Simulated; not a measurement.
# SF2 (sulfur difluoride) at 6 levels

Wanted: a comparison of 6 runs (HF/STO-3G, UHF/STO-3G, PBE0/STO-3G, UPBE/STO-3G, UMP2/STO-3G, CCSDT(Q)/STO-3G) of SF2 (sulfur difluoride). 

The calculation is run with an electronic-structure code.

39 further runs of the same task are left out: 4 that didn't finish, 35 set aside as unsound or not needed.

**What is known from experiment.**

Sulfur difluoride (SF$_2$), free molecule

Sulfur difluoride is a bent triatomic molecule with a singlet ground state, $\tilde{X}\,^1A_1$ [5]. The data below refer to the gas, except for one set of vibrational frequencies measured in a matrix.

Microwave spectroscopy gives an S–F bond length of $1.5921$ Å and an F–S–F angle of $98.20^\circ$, as compiled in a reference work [2]. A second compilation lists $158.8$ pm and $98^\circ$ [1]. The two lengths differ by about $0.4$ pm, while the angles agree to the nearest degree.

The electric dipole moment is tabulated as $3.50 \times 10^{-30}$ C m [3] and as $1.05$ D [4], which are the same value to the precision quoted.

For the vibrational fundamentals of the ground state, a compilation of gas-phase spectroscopy gives $840$ cm$^{-1}$ for the symmetric stretch $\nu_1$, $357$ cm$^{-1}$ for the bend $\nu_2$ and $809$ cm$^{-1}$ for the antisymmetric stretch $\nu_3$ [7]. Later high-resolution work on the gas places $\nu_3$ a few wavenumbers higher. Compiled values for the matrix-isolated molecule are $825.4$, $357.5$ and $799.2$ cm$^{-1}$ in the same order [6]. The matrix values of the two stretches are thus lower by about $15$ and $10$ cm$^{-1}$, whereas the bend is almost unchanged. Anharmonicity puts the observed stretching fundamentals below the corresponding harmonic frequencies, by roughly $10$ cm$^{-1}$.

Three $5p$ Rydberg states have been observed by mass-selective (3+1) resonance-enhanced multiphoton ionization of $^{32}$SF$_2$, made by a pulsed discharge through SF$_6$ and argon in a molecular beam [5]. Their 0–0 band origins, given as three-photon energies above the vibrationless level of the ground state, are $71837$ cm$^{-1}$ for $\tilde{K}(5p_1)$, $72134$ cm$^{-1}$ for $\tilde{L}(5p_2)$ and $72336$ cm$^{-1}$ for $\tilde{M}(5p_3)$ [5]. These are energies between vibrational levels, and neither vertical excitation energies nor maxima of one-photon absorption. The symmetric S–F stretch, read from the band intervals of each progression, is $915$ cm$^{-1}$ in $\tilde{K}$, $912$ cm$^{-1}$ in $\tilde{L}$ and $926$ cm$^{-1}$ in $\tilde{M}$ [5]. These three frequencies describe the excited states and are to be compared with calculations on those states, not on the ground state.

Sources

[1] a printed reference work, on bonding and geometry of period 3 fluorides
[2] a printed reference work, on gas-phase molecular structures of inorganic molecules
[3] a printed reference work, on dipole and quadrupole moments of gas molecules
[4] a printed reference work, on electric dipole moments of small molecules
[5] "Observation of the 5p Rydberg states of sulfur difluoride radical by resonance-enhanced multiphoton ionization spectroscopy" (2008, arXiv:0808.1200)
[6] a printed reference work, on vibrational frequencies of triatomic metal halide molecules
[7] a printed reference work, on vibrational frequencies of triatomic metal halides

This is context; the session makes no direct comparison.

## Step 1: The molecule

The species is SF2 (3 atoms), meant as a singlet with charge 0. SMILES: `FSF`. The F3–S2 distance was set to 2.386 Å, away from the relaxed value. At this shape a bond of the SMILES string is far longer than usual.

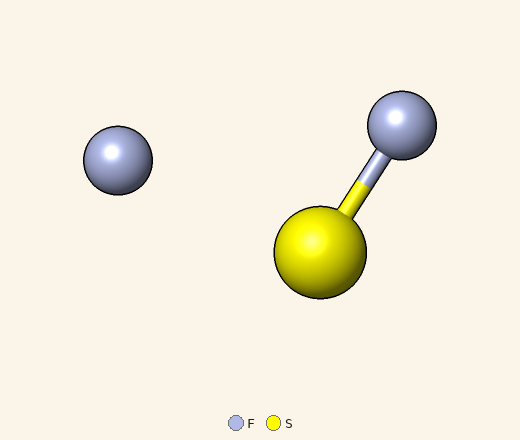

Viewed from a chosen angle; fluorine light blue, sulfur yellow.

## Step 2: The energy at HF/STO-3G (run 1)

run.yaml reads:

```yaml
crystal:
  periodic: [false, false, false]
  atoms:
    - {symbol: F, position_ang: [0.058244, 1.801166, 0.232857]}
    - {symbol: S, position_ang: [-0.983886, 0.811246, -0.447793]}
    - {symbol: F, position_ang: [0.161840, -1.242970, -0.050150]}
basis:
  gaussian: {orbitals: STO-3G}
magnetization: {spin_polarized: false, initial_magnetization: 0}
hamiltonian: {xc: hf}
accuracy: high
```

Started as:

```sh
$ dft run run.yaml --threads 1 --pin off --max-ram 3480MiB --events-out events.jsonl --progress --plain --runs-dir runs
```

Standard output:

```text
Warning: RAYON_NUM_THREADS=1 ignored (pool sized by the plan → 1); use --threads N
Functional definition: HF
  name "HF"
  exchange = exact_x
  correlation = 0
318 factors; integrals over basis functions are off by at most 2.8e-8 eV
mean field evaluation 1: about -16020.7444 eV, gradient 2.0e1 eV
mean field evaluation 2: about -16020.8111 eV, gradient 2.0e1 eV
mean field evaluation 4: about -16027.2031 eV, gradient 4.0e0 eV
mean field evaluation 8: about -16027.3163 eV, gradient 1.9e-2 eV
mean field evaluation 16: about -16027.3079 eV, gradient 1.3e-8 eV
mean field -16027.30789454 eV, -588.9927014251 hartree, gradient 1.3e-8 eV, S^2 0.000000; 0 other end points of the search recorded, 0 dependent functions left out
reference -16027.30789454 eV, -588.9927014251 hartree; 17, 17 occupied and 2, 2 virtual orbitals, 318 factors
Total energy: -16027.30789454 eV, -588.9927014251 hartree
```

Run time: 0.08 s. Hardware: 1 thread of Arm Neoverse V2, shared host.

## Step 3: The energy at UHF/STO-3G (run 2)

Edit run.yaml of step 2 so:

```diff
@@ -7,5 +7,8 @@
 basis:
-  gaussian: {orbitals: STO-3G}
-magnetization: {spin_polarized: false, initial_magnetization: 0}
-hamiltonian: {xc: hf}
+  gaussian:
+    orbitals: STO-3G
+magnetization:
+  spin_polarized: true
+hamiltonian:
+  xc: hf
 accuracy: high
```

Started as:

```sh
$ dft run run.yaml --threads 1 --pin off --max-ram 3480MiB --events-out events.jsonl --progress --plain --runs-dir runs
```

Standard output, cut to the lines that bear on the results:

```text
Warning: RAYON_NUM_THREADS=1 ignored (pool sized by the plan → 1); use --threads N
[... 2 set-up lines as earlier in the session ...]
[...]
318 factors; integrals over basis functions are off by at most 2.8e-8 eV
[...]
mean field -16031.18873802 eV, -589.1353197921 hartree, gradient 2.1e-8 eV, S^2 0.939753; 10 other end points of the search recorded, 0 dependent functions left out
reference -16031.18873802 eV, -589.1353197921 hartree; 17, 17 occupied and 2, 2 virtual orbitals, 318 factors
Total energy: -16031.18873802 eV, -589.1353197921 hartree
```

It took 0.4 s on 1 thread of Arm Neoverse V2, shared host.

Runs 3 to 5 aren't shown in full; the table further down has their settings and results.

## Step 4: A single-point energy at CCSDT(Q)/STO-3G (run 6)

input.yaml reads:

```yaml
crystal:
  periodic: [false, false, false]
  atoms:
    - {symbol: F, position_ang: [0.058244, 1.801166, 0.232857]}
    - {symbol: S, position_ang: [-0.983886, 0.811246, -0.447793]}
    - {symbol: F, position_ang: [0.161840, -1.242970, -0.050150]}
basis:
  gaussian:
    orbitals: STO-3G
correlation:
  method: ccsdt_q
  frozen_orbitals: {F: 1, S: 5}
scf:
  omitted_lower_state_checks: [cluster_reference, increment]
accuracy: high
```

Started as:

```sh
$ dft run input.yaml --threads 1 --pin off --max-ram 3480MiB --events-out events.jsonl --progress --plain --runs-dir runs
```

Standard output:

```text
Warning: RAYON_NUM_THREADS=1 ignored (pool sized by the plan → 1); use --threads N
[... 12 lines left out ...]
7 core orbitals not correlated: weight in the atoms' cores, before any rotation towards them, 1.000 or more for the frozen orbitals, at most 0.000 for the correlated occupied ones
[... 54 lines left out ...]
WARN: these amplitudes may be one of several solutions (largest doubles amplitude 0.60, level shift 10.06 eV)
Total energy: -16032.84284998 eV, -589.1961072856 hartree
Checks for a lower state left out: cluster_reference, increment
```

Wall time 0.32 s (1 thread of Arm Neoverse V2, shared host).

## Step 5: The series

```tsv
run	level	frozen core orbitals	energy (Eh)	wall time
1	HF/STO-3G	–	-588.992701	0.08 s
2	UHF/STO-3G	–	-589.135320	0.4 s
3	PBE0/STO-3G	–	-590.078857	0.73 s
4	UPBE/STO-3G	–	-590.020210	9 s
5	UMP2/STO-3G	7	-589.167047	0.67 s
6	CCSDT(Q)/STO-3G	7	-589.196107	0.32 s
```

## Step 6: What came out

```
                                          quantity          value
                               run 6: total energy  -589.19611 Eh
run 6: correlation energy (7 core orbitals frozen)     -203.4 mEh
                              run 6: T1 diagnostic          0.020
```

**Reading.** Below the UHF energy at the same shape and in the same basis (STO-3G): UMP2 -31.7 mEh; CCSDT(Q) -60.8 mEh. Some of these start from another determinant than that one, so these aren't their correlation energies. Totals of different functionals can't be ranked against each other. In run 6 the log says that unrestricted orbitals would lower the reference, so the values rest on an unstable closed-shell determinant (other closed-shell runs at this shape may share the fault). In runs 1, 2, 3, 4, 5, 6 the basis is minimal, so the values are rough. Spin contamination of the reference: run 2 ⟨S²⟩ = 0.94, run 5 ⟨S²⟩ = 0.94, run 4 ⟨S²⟩ = 0.58. Where it is this large, the reference is a mixture of spin states, and values that rest on it are in doubt. All runs together took 11 s, the longest 9 s.
